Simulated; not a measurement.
# UCAM-B3LYP/cc-pVTZ run of NO2 (nitrogen dioxide)

What is the energy change on altering one bond length of NO2 (nitrogen dioxide) at UCAM-B3LYP/cc-pVTZ? 

The calculation is run with an electronic-structure code.

34 further runs of the same task are left out: 34 set aside as unsound or not needed.

**What is known from experiment.**

Nitrogen dioxide is a bent molecule. In the gas phase, a compiled structure gives an N–O bond length of 1.188 ± 0.005 Å and an O–N–O angle of 134.10 ± 0.25° [4].

Its compiled enthalpy of formation from the elements, for the ideal gas at 0 K, is 8.59 ± 0.2 kcal/mol [1]. At 298 K, reference works give 34.23 ± 0.5 kJ/mol [2] and 7.93 kcal/mol [3]. The second of these is about 33 kJ/mol, so the two differ by roughly 1 kJ/mol, more than the uncertainty attached to the first. The molar heat capacity of the gas at constant volume is listed as 6.9 cal/(mol K) at room temperature [8].

The first adiabatic ionisation energy is 9.586 ± 0.002 eV [6] and the electron affinity 2.273 eV [7], both compiled values. The gas-phase proton affinity is tabulated as 591.0 kJ/mol [5]. For the oxygen 1s level, a compilation of gas-phase photoelectron data gives a binding energy of 541.3 eV [11].

The permanent electric dipole moment is listed as 0.316 × 10⁻¹⁸ esu cm, and the mean polarisability volume as 30.2 × 10⁻²⁵ cm³ [9].

In the near infrared, the ν₁+3ν₃ combination band of the main isotopologue, ¹⁶O¹⁴N¹⁶O, is centred at 5984.7 cm⁻¹, a value quoted from earlier work [10]. The same band of ¹⁸O¹⁴N¹⁸O was first observed at 5854 cm⁻¹, with a Fourier-transform spectrometer coupled to an optical cavity that lengthens the absorption path [10]. That measurement was made at room temperature on a gas mixture at a total pressure of 8.2 mbar, prepared by oxygen exchange between NO₂ and H₂¹⁸O [10]. Replacing both oxygen atoms thus lowers the band centre by about 131 cm⁻¹. Because of anharmonicity, both centres lie below the corresponding sums of harmonic wavenumbers.

Sources

[1] a printed reference work, on enthalpies of formation of small gas molecules
[2] a printed reference work, on thermodynamic properties of minerals and nitrogen compounds
[3] a printed reference work, on thermochemical properties of nickel, niobium and nitrogen compounds
[4] a printed reference work, on bond lengths and angles of inorganic molecules
[5] a printed reference work, on gas-phase proton affinities and ionisation energies
[6] a printed reference work, on ionisation energies of gas-phase atoms and small molecules
[7] a printed reference work, on electron affinities and ionization of atoms and molecules
[8] a printed reference work, on kinetic theory and specific heats of gases
[9] a printed reference work, on physical properties of adsorbate gases and vapors
[10] "Experimental observation of the ν1+3ν3 combination bands of 16O14N18O and 18O14N18O in the near infrared spectral region" (2024, doi:10.1016/j.heliyon.2024.e24853)
[11] a printed reference work, on core-level binding energies from photoelectron spectroscopy

The runs below aren't set against these values.

### Step 1. The molecule

NO2 has 3 atoms, charge 0, and is taken as a doublet. As SMILES, `[O]N=O`. Geometry: relaxed at PBE0-D4/def2-TZVP.

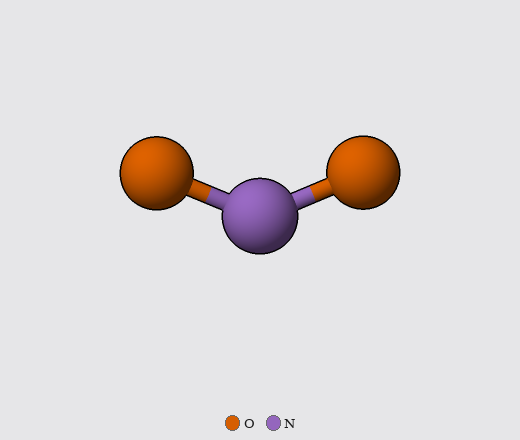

Viewed from a chosen angle; oxygen orange, nitrogen purple.

### Step 2. The energy at UCAM-B3LYP/cc-pVTZ

molecule.yaml reads:

```yaml
crystal:
  periodic: [false, false, false]
  atoms:
    - symbol: O
      position_ang: [0.209760, -1.082190, 0.000620]
    - symbol: N
      position_ang: [-0.265470, -0.009110, -0.145890]
    - symbol: O
      position_ang: [0.055690, 1.091300, 0.145270]
basis:
  gaussian: {orbitals: cc-pVTZ}
magnetization: {spin_polarized: true, initial_magnetization: 1}
output: {orbitals: {seedname: orbitals}}
accuracy: high
hamiltonian: {xc: {name: CAM-B3LYP}}
```

Command:

```console
dft run molecule.yaml --threads 1 --pin off --max-ram 3480MiB --events-out events.jsonl --progress --plain --runs-dir runs
```

Standard output:

```text
Warning: RAYON_NUM_THREADS=1 ignored (pool sized by the plan → 1); use --threads N
Functional definition: CAM-B3LYP
  name "CAM-B3LYP"
  parameter alpha = 0.19
  parameter beta = 0.46
  parameter omega = 0.33/bohr
  parameter ac = 0.81
  exchange = (1 - alpha - beta)*b88_x + beta*b88_x_sr(omega) + alpha*exact_x + beta*exact_x_lr(omega)
  correlation = (1 - ac)*vwn5_c + ac*lyp_c
1456 factors; integrals over basis functions are off by at most 2.5e-9 eV
209 factors; integrals over basis functions are off by at most 1.7e-9 eV
mean field evaluation 1: about -5578.0662 eV, gradient 3.0e1 eV
mean field evaluation 2: about -5575.2654 eV, gradient 4.3e1 eV
mean field evaluation 4: about -5580.5396 eV, gradient 7.0e-1 eV
mean field evaluation 8: about -5580.6794 eV, gradient 2.9e-2 eV
mean field evaluation 16: about -5580.6794 eV, gradient 1.9e-4 eV
mean field -5580.67938711 eV, -205.0861847560 hartree, gradient 2.0e-8 eV, S^2 0.754160; 0 other end points of the search recorded, 0 dependent functions left out
reference -5580.67939795 eV, -205.0861851544 hartree; 12, 11 occupied and 78, 79 virtual orbitals, 1456 factors
Total energy: -5580.67939795 eV, -205.0861851544 hartree
```

Run time: 4.8 s. Hardware: 1 thread of Arm Neoverse V2, shared host; peak memory 0.26 GiB.

### Step 3. The distorted shape, same level

in.yaml reads:

```yaml
basis:
  gaussian:
    orbitals: cc-pVTZ
crystal:
  periodic: [false, false, false]
  atoms:
    - symbol: O
      position_ang: [0.113421, -1.412283, -0.086720]
    - symbol: N
      position_ang: [-0.361809, -0.339203, -0.233230]
    - symbol: O
      position_ang: [0.055690, 1.091300, 0.145270]
magnetization:
  spin_polarized: true
  initial_magnetization: 1
hamiltonian:
  xc: {name: CAM-B3LYP}
accuracy: high
output: {orbitals: {seedname: orbitals}}
```

Command:

```console
dft run in.yaml --threads 1 --pin off --max-ram 3480MiB --events-out events.jsonl --progress --plain --runs-dir runs
```

Standard output:

```text
Warning: RAYON_NUM_THREADS=1 ignored (pool sized by the plan → 1); use --threads N
[... 8 set-up lines as earlier in the session ...]
1435 factors; integrals over basis functions are off by at most 2.6e-9 eV
220 factors; integrals over basis functions are off by at most 1.5e-9 eV
mean field evaluation 1: about -5573.8019 eV, gradient 3.6e1 eV
mean field evaluation 2: about -5525.4209 eV, gradient 1.1e2 eV
mean field evaluation 4: about -5578.2539 eV, gradient 1.1e1 eV
mean field evaluation 8: about -5578.7971 eV, gradient 5.7e-1 eV
mean field evaluation 16: about -5578.8181 eV, gradient 3.2e-2 eV
mean field evaluation 32: about -5578.8182 eV, gradient 1.2e-5 eV
mean field -5578.81816414 eV, -205.0177860733 hartree, gradient 4.6e-8 eV, S^2 0.774396; 3 other end points of the search recorded, 0 dependent functions left out
reference -5578.81817520 eV, -205.0177864800 hartree; 12, 11 occupied and 78, 79 virtual orbitals, 1435 factors
Total energy: -5578.81817520 eV, -205.0177864800 hartree
```

It took 8.1 s on 1 thread of Arm Neoverse V2, shared host; peak memory 0.26 GiB.

### Step 4. What came out

Level: UCAM-B3LYP/cc-pVTZ.

| quantity | value |
| --- | --- |
| first shape: total energy | -205.08619 Eh |
| first shape: HOMO energy (highest over α and β) | -9.70 eV |
| first shape: LUMO energy (lowest over α and β) | -2.37 eV |
| first shape: ⟨S²⟩ | 0.754 |
| distorted shape: total energy | -205.01779 Eh |
| distorted shape: HOMO energy (highest over α and β) | -10.54 eV |
| distorted shape: LUMO energy (lowest over α and β) | -3.25 eV |
| distorted shape: ⟨S²⟩ | 0.774 |
| energy change with the N2–O3 bond stretched from 1.183 to 1.538 Å | 1.861 eV |

In words: With the N2–O3 bond stretched from 1.183 to 1.538 Å the energy rises by 1.86 eV (43 kcal/mol). The first shape isn't relaxed at this level, so the change isn't measured from a minimum.
